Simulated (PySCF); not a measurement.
# UB2PLYP/cc-pVTZ run of PO (SMILES O=[P])

Aim: the vertical doublet–quartet gap of PO at UB2PLYP/cc-pVTZ, from 2 runs. The job is set up through a Python script.

Program for the calculation: PySCF 2.14.0.

2 further runs of the same task are left out: 2 set aside as unsound or not needed. Runs told in other sessions of the task aren't counted.

**Experimental background.**

Q: How long is the bond?
A: Ultraviolet spectroscopy gives an equilibrium length $r_e = 1.4759$ Å [6]. An older compiled distance is $147.4$ pm [5]. Another old value, $1.449$ Å [4], is too short: it disagrees with the rotational constant below, whereas $1.4759$ Å fits it.

Q: What is the rotational constant?
A: For $^{31}\mathrm{P}^{16}\mathrm{O}$ in its $X\,^2\Pi$ ground state, the compiled $B_e$ is $0.7337$ cm$^{-1}$ [1].

Q: How far is the ground state split?
A: The two components of $X\,^2\Pi$ lie $223.8$ cm$^{-1}$ apart, an old value read from the heads of electronic bands [8].

Q: How strongly does PO bind an electron?
A: Compiled electron affinities of the neutral radical are $1.092$ eV [3] and $1.11$ eV [2], the latter being the older value. Spin-orbit coupling lowers neutral PO by half the doublet splitting, so a calculation without it overestimates the affinity by roughly $0.01$ eV on this account.

Q: How strong is the bond?
A: The compiled bond energy is $141$ kcal/mol [7]. Zero-point vibration takes up roughly $2$ kcal/mol of the well depth, so a static calculation should give a larger figure than a dissociation energy counted from the lowest vibrational level.

Sources

[1] a printed reference work, on spectroscopic constants of diatomic molecules
[2] a printed reference work, on molecular dipole moments, polarizabilities and electron affinities
[3] a printed reference work, on electron affinities of atoms and small molecules
[4] a printed reference work, on dissociation energies and lengths of chemical bonds
[5] a printed reference work, on bond energies and lengths of gaseous monoxides
[6] a printed reference work, on gas-phase molecular structures of inorganic molecules
[7] a printed reference work, on lone pairs, electronegativity and diatomic bond energies
[8] a printed reference work, on spectroscopic constants of diatomic molecules

This is context; the session makes no direct comparison.

## Step 1: The system as given

PO has 2 atoms, charge 0, and is taken as a doublet. SMILES: `O=[P]`. Geometry: relaxed at GFN2-xTB.

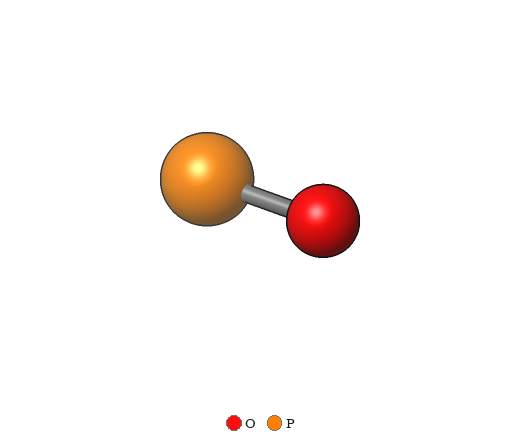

Viewed from a chosen angle; oxygen red, phosphorus orange.

## Step 2: The energy at UB2PLYP/cc-pVTZ

job.py

```python
# Phosphorus monoxide
from pyscf import gto, dft, mp

system = gto.M(
    atom='O 0.000000 0.000000 0.000000; P 0.000000 0.000000 1.455090',
    spin=1,
    basis='cc-pvtz',
    verbose=4,
    max_memory=1860,
)

myscf = dft.UKS(system, xc='0.53*HF + 0.47*B88, 0.73*LYP')
myscf.conv_tol = 1e-10
myscf.grids.level = 5
myscf.kernel()
if not myscf.converged:
    myscf = myscf.newton().run(myscf.mo_coeff, myscf.mo_occ)

pt = mp.MP2(myscf, frozen=6).run()
e_tot = myscf.e_tot + 0.27 * pt.e_corr
print('PT2 part  %.8f' % (0.27 * pt.e_corr))
print('Final energy', e_tot)
```

Command:

```sh
OMP_NUM_THREADS=1 python job.py
```

Standard output:

```text
PySCF version 2.14.0

[INPUT] num. atoms = 2
[INPUT] num. electrons = 23
[INPUT] charge = 0
[INPUT] spin (= nelec alpha-beta = 2S) = 1
[INPUT] symmetry False subgroup None
[INPUT] Mole.unit = angstrom
[INPUT] Symbol           X                Y                Z      unit          X                Y                Z       unit  Magmom
[INPUT]  1 O      0.000000000000   0.000000000000   0.000000000000 AA    0.000000000000   0.000000000000   0.000000000000 Bohr   0.0
[INPUT]  2 P      0.000000000000   0.000000000000   1.455090000000 AA    0.000000000000   0.000000000000   2.749721586593 Bohr   0.0

nuclear repulsion = 43.6407818831825
number of shells = 18
number of NR pGTOs = 101
number of NR cGTOs = 64
basis = cc-pvtz
ecp = {}

******** <class 'pyscf.dft.uks.UKS'> ********
method = UKS
initial guess = minao
damping factor = 0
level_shift factor = 0
DIIS = <class 'pyscf.scf.diis.CDIIS'>
diis_start_cycle = 1
diis_space = 8
diis_damp = 0
SCF conv_tol = 1e-10
SCF conv_tol_grad = None
SCF max_cycles = 50
direct_scf = True
direct_scf_tol = 1e-13
number electrons alpha = 12  beta = 11
XC library pyscf.dft.libxc version 7.0.0
    S. Lehtola, C. Steigemann, M. J.T. Oliveira, and M. A.L. Marques.,  SoftwareX 7, 1–5 (2018)
XC functionals = 0.53*HF + 0.47*B88, 0.73*LYP
    A. D. Becke.,  Phys. Rev. A 38, 3098 (1988)
    C. Lee, W. Yang, and R. G. Parr.,  Phys. Rev. B 37, 785 (1988)
    B. Miehlich, A. Savin, H. Stoll, and H. Preuss.,  Chem. Phys. Lett. 157, 200 (1989)
radial grids:
    Treutler-Ahlrichs [JCP 102, 346 (1995); DOI:10.1063/1.469408] (M4) radial grids

becke partition: Becke, JCP 88, 2547 (1988); DOI:10.1063/1.454033
pruning grids: <function nwchem_prune>
grids dens level: 5
symmetrized grids: False
atomic radii adjust function: <function treutler_atomic_radii_adjust>
small_rho_cutoff = 0
Set gradient conv threshold to 1e-05
tot grids = 86568
init E= -416.393516134235

[... the frontier-level lines of each cycle are left out ...]


cycle= 1 E= -416.171469695264  delta_E= 0.222  |g|= 0.546  |ddm|= 1.02
cycle= 2 E= -415.808501453544  delta_E= 0.363  |g|= 1.08  |ddm|= 0.73
cycle= 3 E= -416.298417299068  delta_E= -0.49  |g|= 0.0334  |ddm|= 0.479
cycle= 4 E= -416.299237359674  delta_E= -0.00082  |g|= 0.0124  |ddm|= 0.0377
cycle= 5 E= -416.299332239464  delta_E= -9.49e-05  |g|= 0.00318  |ddm|= 0.0103
cycle= 6 E= -416.299344112988  delta_E= -1.19e-05  |g|= 0.000954  |ddm|= 0.00437
cycle= 7 E= -416.299345861443  delta_E= -1.75e-06  |g|= 0.000465  |ddm|= 0.00149
cycle= 8 E= -416.29934662706  delta_E= -7.66e-07  |g|= 0.000277  |ddm|= 0.001
cycle= 9 E= -416.299347042441  delta_E= -4.15e-07  |g|= 0.000169  |ddm|= 0.000866
cycle= 10 E= -416.299347245254  delta_E= -2.03e-07  |g|= 7.18e-05  |ddm|= 0.000785
cycle= 11 E= -416.299347283532  delta_E= -3.83e-08  |g|= 1.91e-05  |ddm|= 0.000452
cycle= 12 E= -416.29934728432  delta_E= -7.88e-10  |g|= 4.25e-06  |ddm|= 5.23e-05
cycle= 13 E= -416.29934728437  delta_E= -4.99e-11  |g|= 2.43e-06  |ddm|= 8.73e-06
Extra cycle  E= -416.299347284377  delta_E= -7.05e-12  |g|= 2.43e-06  |ddm|= 3.09e-06
converged SCF energy = -416.299347284377  <S^2> = 0.75934389  2S+1 = 2.0093222

******** <class 'pyscf.mp.ump2.UMP2'> ********
nocc = (np.int64(6), np.int64(5)), nmo = (58, 58)
frozen orbitals 6
E(UMP2) = -416.741603200431  E_corr = -0.44225591605369
E(SCS-UMP2) = -416.730320619067  E_corr = -0.430973334689919
E_corr(same-spin) = -0.115077420662896
E_corr(oppo-spin) = -0.327178495390794
PT2 part  -0.11940910
Final energy -416.4187563817119
```

It took 8.7 s on 1 thread of Arm Neoverse V1, shared host; peak memory 0.31 GiB.

## Step 3: The quartet

run.py

```python
from pyscf import gto, dft, mp

mol = gto.M(
    atom='''
O      0.000000     0.000000     0.000000
P      0.000000     0.000000     2.749722
''',
    basis='cc-pvtz',
    unit='bohr',
    charge=0,
    spin=3,
    max_memory=1860,
    verbose=4,
)

myscf = dft.UKS(mol)
myscf.xc = '0.53*HF + 0.47*B88, 0.73*LYP'
myscf.grids.level = 5
myscf.conv_tol = 1e-10
myscf.kernel()
if not myscf.converged:
    myscf = myscf.newton().run(myscf.mo_coeff, myscf.mo_occ)

pt = mp.MP2(myscf, frozen=6).run()
e_final = myscf.e_tot + 0.27 * pt.e_corr
print('PT2 part  %.8f' % (0.27 * pt.e_corr))
print('E(%s) = %.9f' % ('B2PLYP', e_final))
```

Command:

```sh
OMP_NUM_THREADS=1 python run.py
```

Standard output:

```text
PySCF version 2.14.0

[INPUT] num. atoms = 2
[INPUT] num. electrons = 23
[INPUT] charge = 0
[INPUT] spin (= nelec alpha-beta = 2S) = 3
[INPUT] symmetry False subgroup None
[INPUT] Mole.unit = bohr
[INPUT] Symbol           X                Y                Z      unit          X                Y                Z       unit  Magmom
[INPUT]  1 O      0.000000000000   0.000000000000   0.000000000000 AA    0.000000000000   0.000000000000   0.000000000000 Bohr   0.0
[INPUT]  2 P      0.000000000000   0.000000000000   1.455090218765 AA    0.000000000000   0.000000000000   2.749722000000 Bohr   0.0

nuclear repulsion = 43.6407753220144
number of shells = 18
number of NR pGTOs = 101
number of NR cGTOs = 64
basis = cc-pvtz
ecp = {}

******** <class 'pyscf.dft.uks.UKS'> ********
method = UKS
initial guess = minao
damping factor = 0
level_shift factor = 0
DIIS = <class 'pyscf.scf.diis.CDIIS'>
diis_start_cycle = 1
diis_space = 8
diis_damp = 0
SCF conv_tol = 1e-10
SCF conv_tol_grad = None
SCF max_cycles = 50
direct_scf = True
direct_scf_tol = 1e-13
number electrons alpha = 13  beta = 10
XC library pyscf.dft.libxc version 7.0.0
    S. Lehtola, C. Steigemann, M. J.T. Oliveira, and M. A.L. Marques.,  SoftwareX 7, 1–5 (2018)
XC functionals = 0.53*HF + 0.47*B88, 0.73*LYP
    A. D. Becke.,  Phys. Rev. A 38, 3098 (1988)
    C. Lee, W. Yang, and R. G. Parr.,  Phys. Rev. B 37, 785 (1988)
    B. Miehlich, A. Savin, H. Stoll, and H. Preuss.,  Chem. Phys. Lett. 157, 200 (1989)
radial grids:
    Treutler-Ahlrichs [JCP 102, 346 (1995); DOI:10.1063/1.469408] (M4) radial grids

becke partition: Becke, JCP 88, 2547 (1988); DOI:10.1063/1.454033
pruning grids: <function nwchem_prune>
grids dens level: 5
symmetrized grids: False
atomic radii adjust function: <function treutler_atomic_radii_adjust>
small_rho_cutoff = 0
Set gradient conv threshold to 1e-05
tot grids = 86568
init E= -416.3935157391
[... the frontier-level lines of each cycle are left out ...]


cycle= 1 E= -416.041222075887  delta_E= 0.352  |g|= 0.471  |ddm|= 1.16
cycle= 2 E= -415.827504133337  delta_E= 0.214  |g|= 0.874  |ddm|= 0.667
cycle= 3 E= -416.145720268897  delta_E= -0.318  |g|= 0.0391  |ddm|= 0.387
cycle= 4 E= -416.147061962625  delta_E= -0.00134  |g|= 0.0166  |ddm|= 0.045
cycle= 5 E= -416.147222181032  delta_E= -0.00016  |g|= 0.00474  |ddm|= 0.0146
cycle= 6 E= -416.147248609237  delta_E= -2.64e-05  |g|= 0.00167  |ddm|= 0.00628
cycle= 7 E= -416.147252865306  delta_E= -4.26e-06  |g|= 0.000992  |ddm|= 0.00282
cycle= 8 E= -416.147254432277  delta_E= -1.57e-06  |g|= 0.000434  |ddm|= 0.0018
cycle= 9 E= -416.147254993151  delta_E= -5.61e-07  |g|= 0.000132  |ddm|= 0.00133
cycle= 10 E= -416.147255085361  delta_E= -9.22e-08  |g|= 4.58e-05  |ddm|= 0.000594
cycle= 11 E= -416.147255092682  delta_E= -7.32e-09  |g|= 1.45e-05  |ddm|= 0.000205
cycle= 12 E= -416.147255092871  delta_E= -1.89e-10  |g|= 3.2e-06  |ddm|= 2.12e-05
cycle= 13 E= -416.147255092882  delta_E= -1.09e-11  |g|= 3.78e-07  |ddm|= 6.7e-06
Extra cycle  E= -416.147255092883  delta_E= -1.14e-13  |g|= 2.29e-07  |ddm|= 3.47e-07
converged SCF energy = -416.147255092883  <S^2> = 3.7679286  2S+1 = 4.0089543

******** <class 'pyscf.mp.ump2.UMP2'> ********
nocc = (np.int64(7), np.int64(4)), nmo = (58, 58)
frozen orbitals 6
E(UMP2) = -416.547199944162  E_corr = -0.399944851279934
E(SCS-UMP2) = -416.526616065811  E_corr = -0.379360972928957
E_corr(same-spin) = -0.116045594546497
E_corr(oppo-spin) = -0.283899256733437
PT2 part  -0.10798511
E(B2PLYP) = -416.255240203
```

Run time: 8.4 s. Hardware: 1 thread of Arm Neoverse V1, shared host; peak memory 0.31 GiB.

## Step 4: Results

At UB2PLYP/cc-pVTZ, 6 core orbitals frozen:

| quantity | value |
| --- | --- |
| doublet: total energy | -416.41876 Eh |
| doublet: dipole moment (SCF part) | 2.20 D |
| doublet: HOMO energy (SCF part's orbitals) (highest over α and β) | -6.85 eV |
| doublet: LUMO energy (SCF part's orbitals) (lowest over α and β) | -1.78 eV |
| doublet: ⟨S²⟩ | 0.759 |
| quartet: total energy | -416.25524 Eh |
| quartet: dipole moment (SCF part) | 1.65 D |
| quartet: HOMO energy (SCF part's orbitals) (highest over α and β) | -7.45 eV |
| quartet: LUMO energy (SCF part's orbitals) (lowest over α and β) | -5.69 eV |
| quartet: ⟨S²⟩ | 3.768 |
| vertical energy of the quartet above the doublet | 4.450 eV |

What this shows: At this shape the quartet lies 4.45 eV (103 kcal/mol) above the doublet.
